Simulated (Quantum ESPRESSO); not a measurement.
# GaN (P6_3mc) in Quantum ESPRESSO: further runs, part 2 of 2

Quantum ESPRESSO 7.5.

### Step 3. Phonons, AM05

File pw.in:

```
&CONTROL
  calculation = 'scf'
  prefix = 'pwscf'
  outdir = './tmp'
  pseudo_dir = './pseudo'
  tprnfor = .true.
  tstress = .true.
  disk_io = 'low'
/
&SYSTEM
  ibrav = 0
  nat = 4
  ntyp = 2
  ecutwfc = 84
  nbnd = 26
  input_dft = 'XC-000I-000I-120L-135L-000I-000I'
  occupations = 'smearing'
  smearing = 'fd'
  degauss = 0.00367493
/
&ELECTRONS
  conv_thr = 8d-10
  electron_maxstep = 120
  mixing_beta = 0.5
/
ATOMIC_SPECIES
Ga    69.7230 Ga.upf
N     14.0070 N.upf
CELL_PARAMETERS angstrom
   3.1800000000    0.0000000000    0.0000000000
  -1.5900000000    2.7539607840    0.0000000000
   0.0000000000    0.0000000000    5.1660000000
ATOMIC_POSITIONS crystal
Ga     0.6666666667    0.3333333333    0.5000000000
Ga     0.3333333333    0.6666666667    0.0000000000
N      0.6666666667    0.3333333333    0.8750000000
N      0.3333333333    0.6666666667    0.3750000000
K_POINTS automatic
8 8 4 0 0 1
```

File relax.in:

```
&CONTROL
  calculation = 'relax'
  prefix = 'pwscf'
  outdir = './tmp'
  pseudo_dir = './pseudo'
  tprnfor = .true.
  tstress = .true.
  disk_io = 'low'
  nstep = 40
  forc_conv_thr = 0.0001
  etot_conv_thr = 1d-06
/
&SYSTEM
  ibrav = 0
  nat = 4
  ntyp = 2
  ecutwfc = 84
  nbnd = 26
  input_dft = 'XC-000I-000I-120L-135L-000I-000I'
  occupations = 'smearing'
  smearing = 'fd'
  degauss = 0.00367493
/
&ELECTRONS
  conv_thr = 8d-10
  electron_maxstep = 120
  mixing_beta = 0.5
/
&IONS
  ion_dynamics = 'bfgs'
/
ATOMIC_SPECIES
Ga    69.7230 Ga.upf
N     14.0070 N.upf
CELL_PARAMETERS angstrom
   3.1800000000    0.0000000000    0.0000000000
  -1.5900000000    2.7539607840    0.0000000000
   0.0000000000    0.0000000000    5.1660000000
ATOMIC_POSITIONS crystal
Ga     0.6666666667    0.3333333333    0.5000000000
Ga     0.3333333333    0.6666666667    0.0000000000
N      0.6666666667    0.3333333333    0.8750000000
N      0.3333333333    0.6666666667    0.3750000000
K_POINTS automatic
8 8 4 0 0 1
```

File scf2.in:

```
&CONTROL
  calculation = 'scf'
  prefix = 'pwscf'
  outdir = './tmp'
  pseudo_dir = './pseudo'
  tprnfor = .true.
  tstress = .true.
  disk_io = 'low'
/
&SYSTEM
  ibrav = 0
  nat = 4
  ntyp = 2
  ecutwfc = 84
  nbnd = 26
  input_dft = 'XC-000I-000I-120L-135L-000I-000I'
  occupations = 'fixed'
/
&ELECTRONS
  conv_thr = 1d-13
  electron_maxstep = 120
  mixing_beta = 0.5
  startingpot = 'file'
  startingwfc = 'file'
/
ATOMIC_SPECIES
Ga    69.7230 Ga.upf
N     14.0070 N.upf
CELL_PARAMETERS angstrom
   3.1800000000    0.0000000000    0.0000000000
  -1.5900000000    2.7539607840    0.0000000000
   0.0000000000    0.0000000000    5.1660000000
ATOMIC_POSITIONS crystal
Ga     0.6666666667    0.3333333333    0.4989339126
Ga     0.3333333333    0.6666666667   -0.0010660874
N      0.6666666667    0.3333333333    0.8760660874
N      0.3333333333    0.6666666667    0.3760660874
K_POINTS automatic
8 8 4 0 0 1
```

File ph.in:

```
phonons of GaN
&INPUTPH
  prefix = 'pwscf'
  outdir = './tmp'
  tr2_ph = 1d-16
  fildyn = 'dyn'
  niter_ph = 60
  alpha_mix(1) = 0.7
  epsil = .true.
/
0.0000000000 0.0000000000 0.0000000000
```

File dynmat.in:

```
&INPUT
  fildyn = 'dyn'
  asr = 'crystal'
  lperm = .true.
  filout = 'dynmat.disp'
  fileig = 'dynmat.eig'
/
```

File dynmat_lo.in:

```
&INPUT
  fildyn = 'dyn'
  asr = 'crystal'
  filout = 'dynmat_lo.disp'
  fileig = 'dynmat_lo.eig'
  q(1) = 0
  q(2) = 0
  q(3) = 1
/
```

Potentials or basis: PseudoDojo 0.4.1 SR PBE standard.

Started as:

```console
OMP_NUM_THREADS=1 pw.x -in pw.in > pw.out
OMP_NUM_THREADS=1 pw.x -in relax.in > relax.out
OMP_NUM_THREADS=1 pw.x -in scf2.in > scf2.out
OMP_NUM_THREADS=1 ph.x -in ph.in > ph.out
OMP_NUM_THREADS=1 dynmat.x -in dynmat.in > dynmat.out
OMP_NUM_THREADS=1 dynmat.x -in dynmat_lo.in > dynmat_lo.out
```

pw.out:

```text
This program is part of the open-source Quantum ESPRESSO suite
     for quantum simulation of materials; please cite
         "P. Giannozzi et al., J. Phys.:Condens. Matter 21 395502 (2009);
         "P. Giannozzi et al., J. Phys.:Condens. Matter 29 465901 (2017);
         "P. Giannozzi et al., J. Chem. Phys. 152 154105 (2020);
     in publications or presentations arising from this work. More details at

     IMPORTANT: XC functional enforced from input :
     Exchange-correlation= XC-000I-000I-120L-135L-000I-000I
                           (   0   0 120 135   0   0   0)
     Any further DFT definition will be discarded
     Please, verify this is what you really want

     Message from routine setup:
     using ibrav=0 with symmetry is DISCOURAGED, use correct ibrav instead

     G-vector sticks info
     --------------------
     sticks:   dense  smooth     PW     G-vecs:    dense   smooth      PW
     Sum         847     847    241                31863    31863    4927

     Using Slab Decomposition

     bravais-lattice index     =            0
     lattice parameter (alat)  =       6.0093  a.u.
     unit-cell volume          =     305.3064 (a.u.)^3
     number of atoms/cell      =            4
     number of atomic types    =            2
     number of electrons       =        36.00
     number of Kohn-Sham states=           26
     kinetic-energy cutoff     =      84.0000  Ry
     charge density cutoff     =     336.0000  Ry
     scf convergence threshold =      8.0E-10
     mixing beta               =       0.5000
     number of iterations used =            8  plain     mixing
     Exchange-correlation= XC-000I-000I-120L-135L-000I-000I
                           (   0   0 120 135   0   0   0)

     celldm(1)=   6.009329  celldm(2)=   0.000000  celldm(3)=   0.000000
     celldm(4)=   0.000000  celldm(5)=   0.000000  celldm(6)=   0.000000

     crystal axes: (cart. coord. in units of alat)
               a(1) = (   1.000000   0.000000   0.000000 )
               a(2) = (  -0.500000   0.866025   0.000000 )
               a(3) = (   0.000000   0.000000   1.624528 )

     reciprocal axes: (cart. coord. in units 2 pi/alat)
               b(1) = (  1.000000  0.577350 -0.000000 )
               b(2) = (  0.000000  1.154701  0.000000 )
               b(3) = (  0.000000 -0.000000  0.615563 )

     PseudoPot. # 1 for Ga read from file:
     Ga.upf
     Pseudo is Norm-conserving + core correction, Zval = 13.0
     Generated using ONCVPSP code by D. R. Hamann
     Using radial grid of 1902 points,  6 beta functions with:
[... 67 lines left out ...]

     starting charge      35.9946, renormalised to      36.0000
     Starting wfcs are   26 randomized atomic wfcs

     Self-consistent Calculation

     iteration #  1     ecut=    84.00 Ry     beta= 0.50
     Davidson diagonalization with overlap
     ethr =  1.00E-02,  avg # of iterations =  4.4

     total energy              =    -345.77874947 Ry
     estimated scf accuracy    <       0.92022153 Ry
[... 8 lines left out ...]
     iteration #  3     ecut=    84.00 Ry     beta= 0.50
     Davidson diagonalization with overlap
     ethr =  4.83E-04,  avg # of iterations =  2.0

     negative rho (up, down):  3.321E-08 0.000E+00

     total energy              =    -346.07992992 Ry
     estimated scf accuracy    <       0.00659963 Ry

     iteration #  4     ecut=    84.00 Ry     beta= 0.50
     Davidson diagonalization with overlap
     ethr =  1.83E-05,  avg # of iterations =  4.7
[... 39 lines left out ...]
     iteration # 10     ecut=    84.00 Ry     beta= 0.50
     Davidson diagonalization with overlap
     ethr =  9.09E-12,  avg # of iterations =  2.0

     End of self-consistent calculation

          k = 0.0000 0.0000 0.0769 (  3965 PWs)   bands (ev):

    -5.2952  -4.3920  -2.7101  -2.6997  -2.6997  -2.6401  -2.6401  -2.4381
    -2.4381  -2.3417  -2.3417  -1.2559   3.8426   9.7167   9.7167  10.1899
    10.7148  10.7148  13.1267  15.0272  19.8651  20.6232  20.6232  21.1241
    22.3071  22.3071
[... 45 lines left out ...]
    -4.3587  -4.2480  -2.6622  -2.6190  -2.5727  -2.5061  -2.4609  -2.4145
    -2.3669  -2.3458  -1.5492  -1.0621   4.4963   5.1282   7.8748   8.6335
     9.2250   9.2944  15.0485  15.9082  18.2500  18.8354  20.7372  21.0086
    22.2378  23.4254

          k = 0.0000-0.5774 0.0769 (  3990 PWs)   bands (ev):

    -4.3802  -4.2034  -2.6600  -2.6204  -2.5216  -2.5186  -2.4386  -2.4044
    -2.3492  -2.3175  -1.1902  -0.6858   4.0905   5.2144   6.7095   7.9965
     8.6489   9.6703  15.6535  15.7847  17.5177  19.1421  21.1407  21.2276
    22.5995  24.2224

          k = 0.0000-0.5774 0.2308 (  3960 PWs)   bands (ev):

    -4.2901  -4.2167  -2.6710  -2.6257  -2.5641  -2.4861  -2.4486  -2.3875
    -2.3460  -2.3356  -1.0757  -0.8608   3.8881   4.3648   8.1442   8.4364
     9.1221   9.1248  14.8338  15.5806  18.3315  18.7408  20.7863  20.9285
    22.2491  23.6561
[... 66 lines left out ...]
    -4.2287  -4.2021  -2.6188  -2.5862  -2.5760  -2.5067  -2.4329  -2.4185
    -2.3878  -2.3838  -0.7723  -0.6412   4.3874   4.6165   6.3394   7.2586
     8.7978   9.1766  16.5764  17.3482  18.0496  18.6555  19.8239  19.8556
    23.6502  24.1995

     the Fermi energy is    12.0811 ev

!    total energy              =    -346.08061097 Ry
     estimated scf accuracy    <          2.6E-11 Ry
     smearing contrib. (-TS)   =      -0.00000000 Ry
     internal energy E=F+TS    =    -346.08061097 Ry

     The total energy is F=E-TS. E is the sum of the following terms:
     one-electron contribution =    -104.02032214 Ry
     hartree contribution      =      86.65484756 Ry
     xc contribution           =     -94.70818802 Ry
     ewald contribution        =    -234.00694837 Ry

     convergence has been achieved in  10 iterations

     Forces acting on atoms (cartesian axes, Ry/au):

     atom    1 type  1   force =    -0.00000000    0.00000000   -0.00523409
     atom    2 type  1   force =     0.00000000   -0.00000000   -0.00523409
     atom    3 type  2   force =     0.00000000    0.00000000    0.00523409
     atom    4 type  2   force =     0.00000000    0.00000000    0.00523409

     Total force =     0.010468     Total SCF correction =     0.000000

     Computing stress (Cartesian axis) and pressure

          total   stress  (Ry/bohr**3)                   (kbar)     P=       15.56
   0.00006003   0.00000000   0.00000000            8.83        0.00        0.00
  -0.00000000   0.00006003   0.00000000           -0.00        8.83        0.00
   0.00000000   0.00000000   0.00019718            0.00        0.00       29.01

=------------------------------------------------------------------------------=
   JOB DONE.
=------------------------------------------------------------------------------=
```

relax.out:

```text
This program is part of the open-source Quantum ESPRESSO suite
     for quantum simulation of materials; please cite
         "P. Giannozzi et al., J. Phys.:Condens. Matter 21 395502 (2009);
         "P. Giannozzi et al., J. Phys.:Condens. Matter 29 465901 (2017);
         "P. Giannozzi et al., J. Chem. Phys. 152 154105 (2020);
[... 1073 lines left out ...]
Ga               0.3333333333        0.6666666667       -0.0010660874
N                0.6666666667        0.3333333333        0.8760660874
N                0.3333333333        0.6666666667        0.3760660874
End final coordinates

=------------------------------------------------------------------------------=
   JOB DONE.
=------------------------------------------------------------------------------=
```

scf2.out:

```text
This program is part of the open-source Quantum ESPRESSO suite
     for quantum simulation of materials; please cite
         "P. Giannozzi et al., J. Phys.:Condens. Matter 21 395502 (2009);
         "P. Giannozzi et al., J. Phys.:Condens. Matter 29 465901 (2017);
         "P. Giannozzi et al., J. Chem. Phys. 152 154105 (2020);
[... 315 lines left out ...]
   0.00000000   0.00008818   0.00000000            0.00       12.97        0.00
   0.00000000   0.00000000   0.00013987            0.00        0.00       20.58

=------------------------------------------------------------------------------=
   JOB DONE.
=------------------------------------------------------------------------------=
```

Wall time 24 min (1 thread of Arm Neoverse V1, shared host); peak memory 0.09 GiB.

What came out:

```yaml
Free_energy: -4708.6681 eV
Pressure: 1.6 GPa
Electronic_dielectric_tensor_diagonal: 5.89, 5.89, 5.87
Born_charges_mean_of_the_diagonal: Ga +2.67; N -2.68 e
Highest_phonon_frequency_at_Γ_LO-TO_splitting_left_out: 684 cm⁻¹
Static_dielectric_tensor_diagonal: 10.19, 10.19, 11.00
```

The path:
```csv
step,energy change (eV),largest force (eV/Å),pressure (GPa)
1,0.0000,0.1346,1.56
2,-0.0011,0.0653,1.55
3,-0.0015,0.0030,1.55
4,-0.0015,0.0000,1.55
```

Levels at points of the mesh, in eV from the valence-band top:
| k point | band 15 | band 16 | band 17 | band 18 | band 19 | band 20 | band 21 | band 22 |
| --- | --- | --- | --- | --- | --- | --- | --- | --- |
| (0.00, 0.00, 0.12) | -0.99 | -0.49 | 0.00 | 0.00 | 2.43 | 4.31 | 9.17 | 9.92 |

Phonon frequencies in cm⁻¹ (negative: imaginary):
| q point | frequencies |
| --- | --- |
| (0.000, 0.000, 0.000) | -5 -3 -3 136 136 328 526 548 548 557 557 684 |

Electronic dielectric tensor:
```
5.89 0.00 0.00
0.00 5.89 0.00
0.00 0.00 5.87
```

Born effective charge tensors (e):
atom 1, Ga
```
2.63 0.00 0.00
0.00 2.63 0.00
0.00 0.00 2.76
```
atom 2, Ga
```
2.63 0.00 0.00
0.00 2.63 0.00
0.00 0.00 2.76
```
atom 3, N
```
-2.64  0.00  0.00
 0.00 -2.64  0.00
 0.00  0.00 -2.76
```
atom 4, N
```
-2.64  0.00  0.00
 0.00 -2.64  0.00
 0.00  0.00 -2.76
```

Optical modes at Γ, degenerate ones joined, polar ones without the macroscopic field:
```tsv
cm⁻¹	components	symmetry	active in	IR intensity, summed ((D/Å)²/amu)
136	2	E2	Raman	0.00
328	1	B1	silent	0.00
526	1	A1	IR and Raman	30.10
548	2	E1	IR and Raman	54.74
557	2	E2	Raman	0.00
684	1	B1	silent	0.00
```

Zone-centre frequencies without and with the macroscopic field along z (cm⁻¹):
|  | optical modes in rising order |
| --- | --- |
| without | 136 136 328 526 548 548 557 557 684 |
| with the field | 136 136 328 548 548 557 557 684 720 |

Static dielectric tensor, electrons and zone-centre modes:
```
10.19  0.00  0.00
 0.00 10.19  0.00
 0.00  0.00 11.00
```

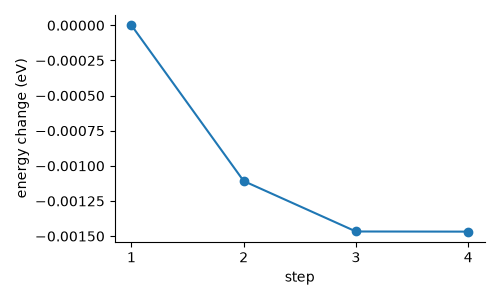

Energy along the run.

Caveat: the potentials were made for another functional, which shifts forces and pressure.

### Step 4. How close it comes

Step 2. Against the measured high-frequency dielectric constant of GaN, 5.4 (a printed reference work, data compilation), the calculated 5.86 is off by +8.6 %.

Step 3. A measured high-frequency dielectric constant of GaN is 5.4 (a printed reference work, data compilation); the calculated 5.88 misses it by +8.9 %.
